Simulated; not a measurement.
# CdS (Hawleyite): elastic constants

This session takes CdS (Hawleyite) and sets out to find the equilibrium cell, tighten the relaxation for response calculations and compute the elastic constants.

Method: DFT PBE, scalar-relativistic, plane waves, PAW.

**What was measured.**

A printed reference work, monograph reports, for a bulk crystal of CdS at 300 K: lattice constant a 5.825 Å.

The runs below are set against these values where they give the same quantity.

### Step 1. The system as given

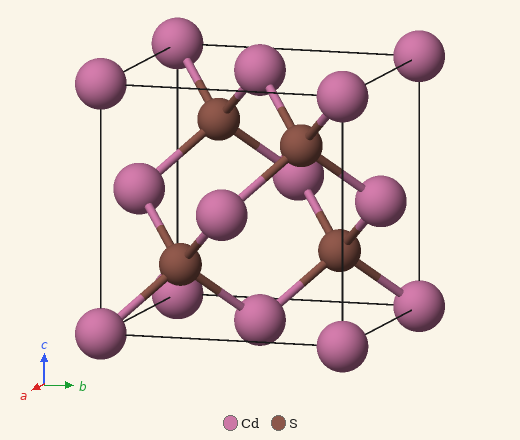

The starting structure, seen slightly off an axis (cadmium pink, sulfur brown). Atoms on the faces are drawn again on the opposite ones. The cell drawn here is the conventional one.

Structure file:

```cif
data_structure
_symmetry_space_group_name_H-M 'P 1'
_symmetry_Int_Tables_number 1
_cell_length_a 4.1246
_cell_length_b 4.1246
_cell_length_c 4.1246
_cell_angle_alpha 60.000
_cell_angle_beta 60.000
_cell_angle_gamma 60.000
_cell_volume 49.62
loop_
_atom_site_label
_atom_site_type_symbol
_atom_site_fract_x
_atom_site_fract_y
_atom_site_fract_z
_atom_site_occupancy
Cd1 Cd 0.00000 0.00000 0.00000 1
S1 S 0.25000 0.25000 0.25000 1
```

The structure comes from the Crystallography Open Database.

### Step 2. Quick check of gap, pressure and forces

input.yaml

```yaml
crystal:
  lattice:
    - [0.0, 2.9165, 2.9165]
    - [2.9165, 0.0, 2.9165]
    - [2.9165, 2.9165, 0.0]
  atoms:
    - { symbol: Cd, position: [0.0, 0.0, 0.0] }
    - { symbol: S, position: [0.25, 0.25, 0.25] }
basis:
  ecutwfc: 420
kpoints:
  mp_grid: { grid: [6, 6, 6] }
hamiltonian:
  xc: pbe
scf:
  occupations: { method: gaussian, width: 0.1 }
output:
  forces: true
  stress: true
  eigenvalues: true
```

Started as:

```bash
dft run input.yaml --threads 1 --pin off --max-ram 2560MiB --backend cpu --events-out ev --progress --plain --runs-dir out
```

The log of the run:

```text
Warning: RAYON_NUM_THREADS=1 ignored (pool sized by the plan → 1); use --threads N
Engine: dft, aarch64-unknown-linux-gnu
Pseudopotentials: kind: paw
Pseudopotential: Cd, paw, valence charge 20, recommended cutoff 420 eV (normal), Cd.paw
Pseudopotential: S, paw, valence charge 6, recommended cutoff 420 eV (normal), S.paw
Functional definition: PBE
  parameter kappa = 0.804
  parameter beta = 0.06672455060314922
  exchange = pbe_x(kappa = kappa, mu = beta*pi^2/3)
  correlation = pbe_c(beta = beta)
Crystal: 2 atoms, lattice volume = 49.615 Å³
Basis set: ecut = 420 eV, 941 PW (Γ), exchange–correlation on 60×60×60 points (8 copies of the dense FFT grid, shifted against one another)
Bands: 17, of which v1, the nominal top of the filled ones, is band 13 counted from 1 (12 counted from 0)
Symmetry: 24 space group operations
Space group: F-43m (ITA 216), of the structure as read, at distance tolerance 3.7e-5 Å
k-points: 16 of 216 (time reversal used)
Non-local potential: Cd, projectors of the file, l = 0: 3, l = 1: 2, l = 2: 2, l = 3: 1
Non-local potential: S, projectors of the file, l = 0: 2, l = 1: 2, l = 2: 2
PAW form: soft (Blöchl's): semilocal exchange-correlation on the pseudo side does not see the compensation charge
PAW one-centre angular grid: Cd, 590 points (default); XC on 64 Gauss nodes
PAW one-centre angular grid: S, 110 points (default); XC on 64 Gauss nodes
Initial density: superposition of atomic densities (neutral atoms: chi_scale 0, normalization atom), corrected by the library's trained network
Initial wavefunctions: pseudopotential atomic-orbital guess
Functional: x = pbe(κ = 0.804, μ = 0.2195149727645171), c = pbe(β = 0.06672455060314922)
SCF iter   1: F=—  HF=-9157.804935 eV  |F-HF|=—  |Δ(HF+E_count)|=         —  Δρ=5.60e-4  dr2=1.66e-4  ethr=1.77e-3  ⟨swp⟩=5.1  Hψ=1303  notcnv=0
preconditioner: auto → none  [insulator: Δε(μ)=1.141 eV  Ē_g=12.375 eV  σ=0.100 eV  W_gap=1.00  n_scr=14 (ndim 8)  ℏωp=22.4 eV  f_vac=0.128  D(μ)=0.00/eV (n_scr^D=0)  ε∞_Penn≈4.3]
SCF iter   2: F=—  HF=-9157.805623 eV  |F-HF|=—  |Δ(HF+E_count)|=   6.88e-4  Δρ=3.11e-4  dr2=2.66e-5  ethr=6.40e-7  ⟨swp⟩=2.7  Hψ=628  notcnv=0
SCF iter   3: F=—  HF=-9157.805651 eV  |F-HF|=—  |Δ(HF+E_count)|=   2.88e-5  Δρ=1.13e-4  dr2=2.59e-6  ethr=1.02e-7  ⟨swp⟩=2.7  Hψ=525  notcnv=0
SCF iter   4: F=—  HF=-9157.805672 eV  |F-HF|=—  |Δ(HF+E_count)|=   2.03e-5  Δρ=2.91e-5  dr2=2.20e-7  ethr=9.97e-9  ⟨swp⟩=2.0  Hψ=416  notcnv=0
iter 5 did not close the SCF: its close was put off for the readings that it lacked (scf_convergence_deferred on its scf_iter line)
SCF iter   5: F=-9157.805673 eV  HF=-9157.805673 eV  |F-HF|=6.81e-8  |Δ(HF+E_count)|=   1.37e-6  Δρ=8.10e-6  dr2=4.42e-8  ethr=8.46e-10  ⟨swp⟩=2.0  Hψ=416  notcnv=0
SCF iter   6: F=-9157.805673 eV  HF=-9157.805673 eV  |F-HF|=2.59e-9  |Δ(HF+E_count)|=   8.82e-8  Δρ=3.49e-6  dr2=4.18e-9  ethr=1.70e-10  ⟨swp⟩=2.1  Hψ=947  notcnv=0
SCF 1 converged in 6 iterations: F = -9157.805673 eV  dr2 = 4.18e-9
SCF converged after 6 iterations
Free energy (F): -9157.805673 eV
Harris-Foulkes:  -9157.805673 eV  (|F-HF|=2.59e-9)
Internal energy: -9157.805673 eV  (E = F + TS)
E sigma→0 (E₀):  -9157.805673 eV
Fermi energy:    7.489160 eV
--- Per-component energies (eV) ---
  E_band       = -506.630552
  E_kinetic    = 612.040924
  E_local      = -4012.173658  (includes V_loc(G=0)·N_el)
  E_nonlocal   = 62.141068
  E_hartree    = 1842.922286
  E_xc         = -273.993116
  E_vxc        = -309.247279  (∫ρ·V_xc dr)
  E_paw        = -4683.761894  (= ΣΔE_a)
  E_vpaw       = -545.234912  (= ΣTr[D̂ρ^β])
  E_aug_tail   = 0.000016  (compensation charges beyond the density's cutoff)
  E_ewald      = -2704.981299
  E_smearing   = -0.000000  (= −TS)
  E_closure    = 0.000000  (closes the sum)
  Σ components = -9157.805673   (vs F -9157.805673, Δ=0.00e0)
--- Forces (eV/Å), atoms counted from 1 ---
  atom   1  Cd     0.00000000     0.00000000     0.00000000
  atom   2  S     -0.00000000     0.00000000     0.00000000
  max |Σ_I F_I| component: 1.48e-16 eV/Å
--- Stress (GPa, compression-positive) ---
        2.855885       0.000000      -0.000000
       -0.000000       2.855885       0.000000
       -0.000000       0.000000       2.855885
  P = ⅓ Tr σ = 2.8559 GPa (28.559 kbar)
--- Band table (eV; the first three rows and the last of 16) ---
  k-point 0: bands = ["-94.3869", "-55.4595", "-55.4595", "-55.4595", "-5.4530", "-0.8113", "-0.8113", "-0.8113", "-0.3308", "-0.3308", "6.9122", "6.9122", "6.9122", "8.0566", "13.4366", "13.4366", "13.4366"]
  k-point 1: bands = ["-94.3869", "-55.4597", "-55.4595", "-55.4595", "-5.3463", "-0.7736", "-0.7736", "-0.7115", "-0.3316", "-0.3316", "5.4057", "6.7076", "6.7076", "9.2186", "13.0972", "13.7518", "13.7518"]
  k-point 2: bands = ["-94.3868", "-55.4600", "-55.4596", "-55.4596", "-5.1319", "-0.7120", "-0.7120", "-0.3403", "-0.3142", "-0.3142", "3.5117", "6.3348", "6.3348", "9.8883", "13.6226", "13.9797", "13.9797"]
  k-point 15: bands = ["-94.3868", "-55.4600", "-55.4598", "-55.4598", "-4.8946", "-0.5826", "-0.5380", "-0.4088", "-0.2889", "0.2559", "3.0016", "4.7407", "4.8030", "11.6360", "12.0129", "15.0823", "15.2796"]
```

It took 1.3 s on 1 thread of an Arm CPU, shared host; peak memory 0.29 GiB.

From the probe: pressure 2.9 GPa, largest force 0.00 eV/Å, gap on this mesh 1.14 eV. The gap decides the next run's mesh: 8×8×8 points and a smearing of 0.02 eV.

### Step 3. Full relaxation

input.yaml, as its differences from that of step 2:

```diff
@@ -11,3 +11,3 @@
 kpoints:
-  mp_grid: { grid: [6, 6, 6] }
+  mp_grid: { grid: [8, 8, 8] }
 hamiltonian:
@@ -15,3 +15,3 @@
 scf:
-  occupations: { method: gaussian, width: 0.1 }
+  occupations: { method: gaussian, width: 0.02 }
 output:
@@ -20 +20,10 @@
   eigenvalues: true
+  write_density: true
+  write_potential: true
+  elf: true
+  volumetric_format: npy
+relax:
+  adjacent_minimum: "off"
+  f_tol: 0.005
+  max_steps: 80
+  cell: { stress_tol: 0.05 }
```

Started as:

```bash
dft run input.yaml --threads 1 --pin off --max-ram 2560MiB --backend cpu --events-out ev --progress --plain --runs-dir out
```

The log of the run:

```text
Warning: RAYON_NUM_THREADS=1 ignored (pool sized by the plan → 1); use --threads N
[... 9 set-up lines as earlier in the session ...]
Crystal: 2 atoms, lattice volume = 49.615 Å³
Basis set: ecut = 420 eV, 941 PW (Γ), exchange–correlation on 60×60×60 points (8 copies of the dense FFT grid, shifted against one another)
Bands: 17, of which v1, the nominal top of the filled ones, is band 13 counted from 1 (12 counted from 0)
[... 2 set-up lines as earlier in the session ...]
k-points: 29 of 512 (time reversal used)
[... 8 set-up lines as earlier in the session ...]
SCF iter   1: F=—  HF=-9157.807088 eV  |F-HF|=—  |Δ(HF+E_count)|=         —  Δρ=5.91e-4  dr2=2.14e-4  ethr=1.77e-3  ⟨swp⟩=5.8  Hψ=2517  notcnv=0
preconditioner: auto → none  [insulator: Δε(μ)=1.140 eV  Ē_g=12.375 eV  σ=0.020 eV  W_gap=1.00  n_scr=14 (ndim 8)  ℏωp=22.4 eV  f_vac=0.128  D(μ)=0.00/eV (n_scr^D=0)  ε∞_Penn≈4.3]
SCF iter   2: F=—  HF=-9157.807767 eV  |F-HF|=—  |Δ(HF+E_count)|=   6.79e-4  Δρ=3.29e-4  dr2=3.10e-5  ethr=8.22e-7  ⟨swp⟩=2.5  Hψ=1158  notcnv=0
SCF iter   3: F=—  HF=-9157.807796 eV  |F-HF|=—  |Δ(HF+E_count)|=   2.93e-5  Δρ=1.16e-4  dr2=3.04e-6  ethr=1.19e-7  ⟨swp⟩=2.0  Hψ=725  notcnv=0
SCF iter   4: F=—  HF=-9157.807816 eV  |F-HF|=—  |Δ(HF+E_count)|=   1.95e-5  Δρ=3.24e-5  dr2=2.43e-7  ethr=1.17e-8  ⟨swp⟩=2.0  Hψ=754  notcnv=0
iter 5 did not close the SCF: its close was put off for the readings that it lacked (scf_convergence_deferred on its scf_iter line)
SCF iter   5: F=-9157.807818 eV  HF=-9157.807818 eV  |F-HF|=4.51e-8  |Δ(HF+E_count)|=   1.92e-6  Δρ=6.86e-6  dr2=3.35e-8  ethr=9.33e-10  ⟨swp⟩=2.0  Hψ=754  notcnv=0
SCF iter   6: F=-9157.807818 eV  HF=-9157.807818 eV  |F-HF|=2.58e-9  |Δ(HF+E_count)|=   5.97e-8  Δρ=2.91e-6  dr2=2.96e-9  ethr=1.29e-10  ⟨swp⟩=5.2  Hψ=2733  notcnv=0
SCF 1 converged in 6 iterations: F = -9157.807818 eV  dr2 = 2.96e-9
relax step   1: F+E_penalty+E_count = -9157.80781762 eV  Δ(F+E_penalty+E_count) = +0.000e0 eV  max|allowed force component| = 1.573e-16 eV/Å  Δτ_max = 0.0000 Å  P = +2.848 GPa  Ω = 49.615 Å³  (6 SCF iters, dr2 threshold 1.00e-7 eV, accepted)
Crystal: 2 atoms, lattice volume = 51.912 Å³
Basis set: ecut = 420 eV, 965 PW (Γ), exchange–correlation on 60×60×60 points (8 copies of the dense FFT grid, shifted against one another)
Initial density: handed on by an earlier stage of this run
Initial wavefunctions: those handed on with the density
iter 1 solved again at ethr=4.34e-6 eV; its pass at ethr=3.10e-3 eV (dr2=1.13e-3 eV) is discarded
SCF iter   1: F=—  HF=-9157.828120 eV  |F-HF|=—  |Δ(HF+E_count)|=         —  Δρ=1.27e-3  dr2=1.16e-3  ethr=4.34e-6  ⟨swp⟩=1.4  Hψ=3049  notcnv=0
preconditioner: auto → none  [insulator: Δε(μ)=1.040 eV  Ē_g=12.180 eV  σ=0.020 eV  W_gap=1.00  n_scr=14 (ndim 8)  ℏωp=21.9 eV  f_vac=0.146  D(μ)=0.00/eV (n_scr^D=0)  ε∞_Penn≈4.2]
SCF iter   2: F=—  HF=-9157.827931 eV  |F-HF|=—  |Δ(HF+E_count)|=   1.89e-4  Δρ=4.83e-4  dr2=1.38e-4  ethr=4.34e-6  ⟨swp⟩=2.0  Hψ=819  notcnv=0
SCF iter   3: F=—  HF=-9157.827926 eV  |F-HF|=—  |Δ(HF+E_count)|=   5.19e-6  Δρ=2.61e-4  dr2=3.14e-5  ethr=5.33e-7  ⟨swp⟩=2.7  Hψ=719  notcnv=0
SCF iter   4: F=—  HF=-9157.827934 eV  |F-HF|=—  |Δ(HF+E_count)|=   8.40e-6  Δρ=7.12e-5  dr2=1.94e-6  ethr=1.21e-7  ⟨swp⟩=2.0  Hψ=737  notcnv=0
SCF iter   5: F=-9157.827934 eV  HF=-9157.827934 eV  |F-HF|=1.66e-7  |Δ(HF+E_count)|=   5.53e-8  Δρ=1.77e-5  dr2=1.14e-7  ethr=7.69e-10  ⟨swp⟩=6.2  Hψ=3158  notcnv=0
SCF 2 converged in 5 iterations: F = -9157.827934 eV  dr2 = 1.14e-7
relax step   2: F+E_penalty+E_count = -9157.82793438 eV  Δ(F+E_penalty+E_count) = -2.012e-2 eV  max|allowed force component| = 9.946e-17 eV/Å  Δτ_max = 0.0000 Å  P = +0.141 GPa  Ω = 51.912 Å³  energy of the carried Pulay correction = -5.114e-4 eV  (5 SCF iters, dr2 threshold 2.00e-7 eV, accepted)
Crystal: 2 atoms, lattice volume = 52.038 Å³
iter 1 solved again at ethr=1.96e-8 eV; its pass at ethr=3.10e-3 eV (dr2=5.09e-6 eV) is discarded
SCF iter   1: F=—  HF=-9157.827973 eV  |F-HF|=—  |Δ(HF+E_count)|=         —  Δρ=6.42e-5  dr2=3.11e-6  ethr=1.96e-8  ⟨swp⟩=2.0  Hψ=2892  notcnv=0
preconditioner: auto → none  [insulator: Δε(μ)=1.041 eV  Ē_g=12.168 eV  σ=0.020 eV  W_gap=1.00  n_scr=14 (ndim 8)  ℏωp=21.8 eV  f_vac=0.140  D(μ)=0.00/eV (n_scr^D=0)  ε∞_Penn≈4.2]
SCF iter   2: F=—  HF=-9157.827967 eV  |F-HF|=—  |Δ(HF+E_count)|=   5.55e-6  Δρ=2.82e-5  dr2=4.51e-7  ethr=1.19e-8  ⟨swp⟩=2.0  Hψ=754  notcnv=0
SCF iter   3: F=—  HF=-9157.827968 eV  |F-HF|=—  |Δ(HF+E_count)|=   2.10e-7  Δρ=1.55e-5  dr2=1.18e-7  ethr=1.73e-9  ⟨swp⟩=2.4  Hψ=694  notcnv=0
SCF iter   4: F=-9157.827968 eV  HF=-9157.827968 eV  |F-HF|=2.70e-9  |Δ(HF+E_count)|=   9.23e-8  Δρ=4.39e-6  dr2=7.27e-9  ethr=1.92e-10  ⟨swp⟩=8.9  Hψ=3145  notcnv=0
SCF 3 converged in 4 iterations: F = -9157.827968 eV  dr2 = 7.27e-9
relax step   3: F+E_penalty+E_count = -9157.82796765 eV  Δ(F+E_penalty+E_count) = -3.327e-5 eV  max|allowed force component| = 8.384e-17 eV/Å  Δτ_max = 0.0000 Å  P = +0.012 GPa  Ω = 52.038 Å³  energy of the carried Pulay correction = -5.386e-4 eV  (4 SCF iters, dr2 threshold 5.00e-8 eV, accepted)
Initial wavefunctions: pseudopotential atomic-orbital guess (no wavefunctions were taken with the density)
iter 1 solved again at ethr=1.12e-7 eV; its pass at ethr=3.10e-3 eV (dr2=2.90e-5 eV) is discarded
SCF iter   1: F=—  HF=-9157.828459 eV  |F-HF|=—  |Δ(HF+E_count)|=         —  Δρ=9.87e-5  dr2=9.29e-7  ethr=1.12e-7  ⟨swp⟩=3.0  Hψ=3788  notcnv=0
preconditioner: auto → none  [insulator: Δε(μ)=1.042 eV  Ē_g=12.168 eV  σ=0.020 eV  W_gap=1.00  n_scr=14 (ndim 8)  ℏωp=21.8 eV  f_vac=0.140  D(μ)=0.00/eV (n_scr^D=0)  ε∞_Penn≈4.2]
SCF iter   2: F=—  HF=-9157.828470 eV  |F-HF|=—  |Δ(HF+E_count)|=   1.13e-5  Δρ=4.20e-5  dr2=2.40e-7  ethr=3.57e-9  ⟨swp⟩=2.0  Hψ=783  notcnv=0
SCF iter   3: F=—  HF=-9157.828470 eV  |F-HF|=—  |Δ(HF+E_count)|=   2.59e-7  Δρ=1.66e-5  dr2=4.20e-8  ethr=9.23e-10  ⟨swp⟩=2.0  Hψ=717  notcnv=0
SCF iter   4: F=—  HF=-9157.828470 eV  |F-HF|=—  |Δ(HF+E_count)|=   2.95e-8  Δρ=2.87e-6  dr2=3.02e-9  ethr=1.62e-10  ⟨swp⟩=2.0  Hψ=841  notcnv=0
SCF iter   5: F=—  HF=-9157.828470 eV  |F-HF|=—  |Δ(HF+E_count)|=  5.02e-10  Δρ=1.06e-6  dr2=1.64e-10  ethr=1.16e-11  ⟨swp⟩=2.0  Hψ=682  notcnv=0
SCF iter   6: F=-9157.828470 eV  HF=-9157.828470 eV  |F-HF|=1.82e-12  |Δ(HF+E_count)|=  3.20e-10  Δρ=1.11e-7  dr2=1.94e-12  ethr=1.00e-12  ⟨swp⟩=5.2  Hψ=2009  notcnv=0
SCF 4 converged in 6 iterations: F = -9157.828470 eV  dr2 = 1.94e-12
relax step   4: F+E_penalty+E_count = -9157.82847030 eV  Δ(F+E_penalty+E_count) = -5.027e-4 eV  max|allowed force component| = 1.012e-16 eV/Å  Δτ_max = 0.0000 Å  P = +0.006 GPa  Ω = 52.038 Å³  stress off target by 6.30e-3 GPa  SCF on the basis re-selected at this cell (its energy is not comparable with the rows above)  (6 SCF iters)
basis re-selected at this cell: Δ(F+E_penalty+E_count) = -5.027e-4 eV, ΔP = -0.006 GPa vs the last step (what re-selecting the basis moved, of the pressure what is left beyond the Pulay correction that the steps carried, after the strain that the cell walked since its last selection, with what the two solves' SCF thresholds leave and, on support functions, any second-order correction that the steps lacked; it is no measure of the basis error at this ecutwfc). This SCF's stress stands 6.30e-3 GPa from its target on what of the cell is left free (relax.cell.stress_tol is 5.00e-2 GPa) and its largest allowed force component is 1.01e-16 eV/Å (relax.f_tol is 5.00e-3 eV/Å): within both
SCF converged after 6 iterations
Free energy (F): -9157.828470 eV
Harris-Foulkes:  -9157.828470 eV  (|F-HF|=1.82e-12)
Internal energy: -9157.828470 eV  (E = F + TS)
E sigma→0 (E₀):  -9157.828470 eV
Fermi energy:    6.775939 eV
--- Per-component energies (eV) ---
  E_band       = -520.638714
  E_kinetic    = 610.840222
  E_local      = -4082.749788  (includes V_loc(G=0)·N_el)
  E_nonlocal   = 62.198116
  E_hartree    = 1871.525719
  E_xc         = -273.397248
  E_vxc        = -308.430042  (∫ρ·V_xc dr)
  E_paw        = -4683.904916  (= ΣΔE_a)
  E_vpaw       = -545.548728  (= ΣTr[D̂ρ^β])
  E_aug_tail   = 0.000015  (compensation charges beyond the density's cutoff)
  E_ewald      = -2662.340590
  E_smearing   = -0.000000  (= −TS)
  E_closure    = 0.000000  (closes the sum)
  Σ components = -9157.828470   (vs F -9157.828470, Δ=0.00e0)
--- Forces (eV/Å), atoms counted from 1 ---
  atom   1  Cd     0.00000000    -0.00000000    -0.00000000
  atom   2  S     -0.00000000     0.00000000     0.00000000
  max |Σ_I F_I| component: 1.31e-16 eV/Å
--- Stress (GPa, compression-positive) ---
        0.006298       0.000000      -0.000000
       -0.000000       0.006298       0.000000
       -0.000000       0.000000       0.006298
  P = ⅓ Tr σ = 0.0063 GPa (0.063 kbar)
--- Band table (eV; the first three rows and the last of 29) ---
  k-point 0: bands = ["-94.9626", "-56.0341", "-56.0341", "-56.0341", "-5.8302", "-1.3079", "-1.3079", "-1.3079", "-0.8898", "-0.8898", "6.2549", "6.2549", "6.2549", "7.2966", "12.7865", "12.7865", "12.7865"]
  k-point 1: bands = ["-94.9626", "-56.0342", "-56.0341", "-56.0341", "-5.7742", "-1.2881", "-1.2881", "-1.2562", "-0.8906", "-0.8906", "5.2626", "6.1442", "6.1442", "8.1293", "12.5144", "12.9722", "12.9722"]
  k-point 2: bands = ["-94.9626", "-56.0343", "-56.0341", "-56.0341", "-5.6382", "-1.2452", "-1.2452", "-1.0767", "-0.8858", "-0.8858", "3.8771", "5.8940", "5.8940", "8.9297", "12.4743", "13.2632", "13.2632"]
  k-point 28: bands = ["-94.9626", "-56.0345", "-56.0344", "-56.0343", "-5.3291", "-1.0988", "-1.0887", "-0.9239", "-0.8810", "-0.3339", "2.5808", "4.1965", "4.2344", "11.4729", "11.6911", "13.3830", "14.2913"]
--- Relaxed structure (3 steps of the walk, 3 accepted, 1 SCFs on fresh bases) ---
  F+E_penalty+E_count = -9157.82847030 eV   max|allowed force component| = 1.012e-16 eV/Å   (the final SCF, on the basis selected at the relaxed cell)
  cell:  # Å, volume = 52.0377 Å³
    - [1.1337202773192687e-33, 2.9632113895172085, 2.9632113895172085]
    - [2.9632113895172085, 4.238712609865019e-33, 2.9632113895172085]
    - [2.9632113895172085, 2.9632113895172085, 3.23237663336814e-33]
  atoms:
    - { symbol: Cd, position: [-9.134932589527432e-34, 6.933744013737689e-34, 7.7041600152641e-34] }
    - { symbol: S, position: [0.24999999999999997, 0.24999999999999997, 0.24999999999999997] }
```

Run time: 10 s. Hardware: 1 thread of an Arm CPU, shared host; peak memory 0.33 GiB.

The steps of the relaxation:

```
step  E - E(step 1) (eV/cell)  largest force component (eV/Å)  pressure (GPa)  volume (Å³)
   1                   0.0000                          0.0000            2.85        49.62
   2                  -0.0201                          0.0000            0.14        51.91
   3                  -0.0202                          0.0000            0.01        52.04
   4                  -0.0207                          0.0000            0.01        52.04
```

Step 1 is the start. Step 4 repeats the geometry before it on a plane-wave basis chosen anew for that cell, so its energy need not be comparable with the rows above.

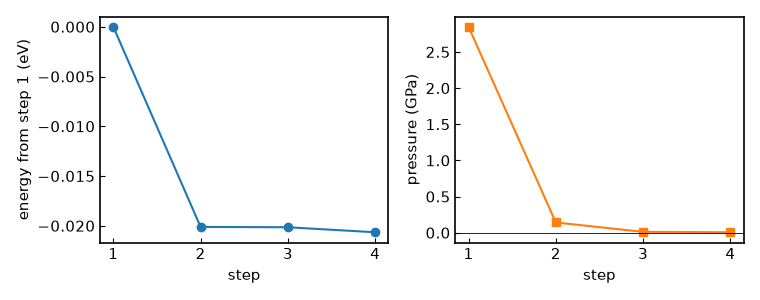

Energy and pressure along the relaxation.

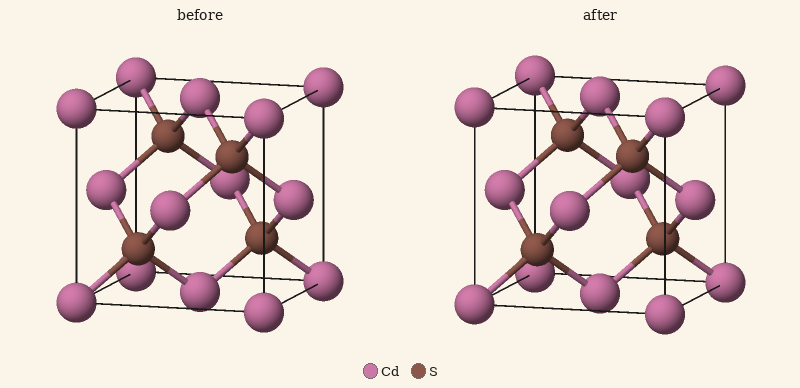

Before and after, at one scale. The change is too small to see at this scale.

Lengths and angles in the start's conventional setting:

|  | before | after | change |
| --- | --- | --- | --- |
| a (Å) | 5.833 | 5.926 | +1.6 % |
| b (Å) | 5.833 | 5.926 | +1.6 % |
| c (Å) | 5.833 | 5.926 | +1.6 % |
| volume (Å³/atom) | 24.81 | 26.02 | +4.9 % |
| shortest distance (Å) | 2.526 | 2.566 | +1.6 % |
| space group (0.01 Å) | F-43m | F-43m | same |

Forces and stress were held to the start's 24 operations: a distortion of lower symmetry was not tested.

Axes a, b and c in the maps are those of this run's conventional cell (a, b, c = 5.926, 5.926, 5.926 Å).

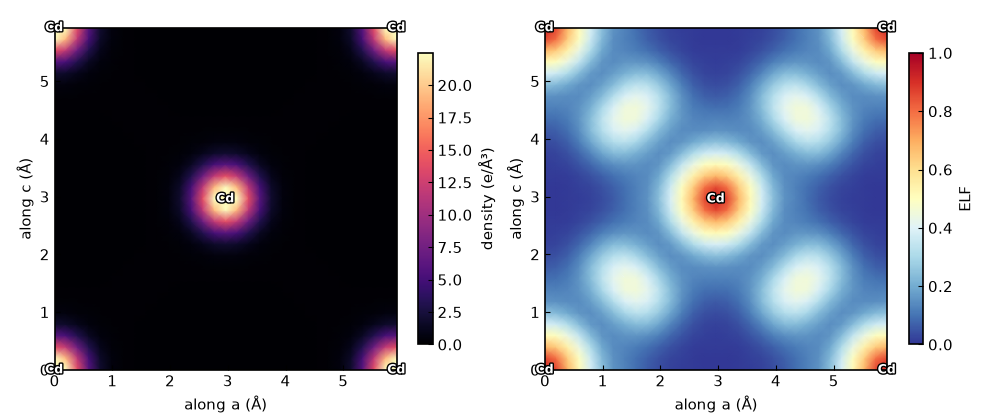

Density (left) and ELF (right) in a lattice plane of the grid's cell (edges 5.93 and 5.93 Å, at 0.000 of the third edge), which holds Cd. Only atoms in the plane are labelled; the density scale stops at 22.48 e/Å³. Both are smooth fields of the valence electrons: close to the nuclei they are not physical.

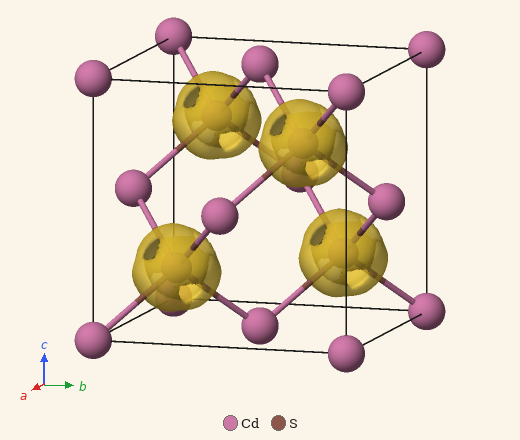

Surface of ELF = 0.83, drawn in one cell.

The highest ELF values outside the cores: 0.89 in the shell around S, 0.9 Å from S.

(Continued in part 2 of 2.)

Hardware used for the timed runs behind this: one thread of Intel Xeon Platinum 8375C (Ice Lake). The machines were shared with other jobs. The program was a development build.
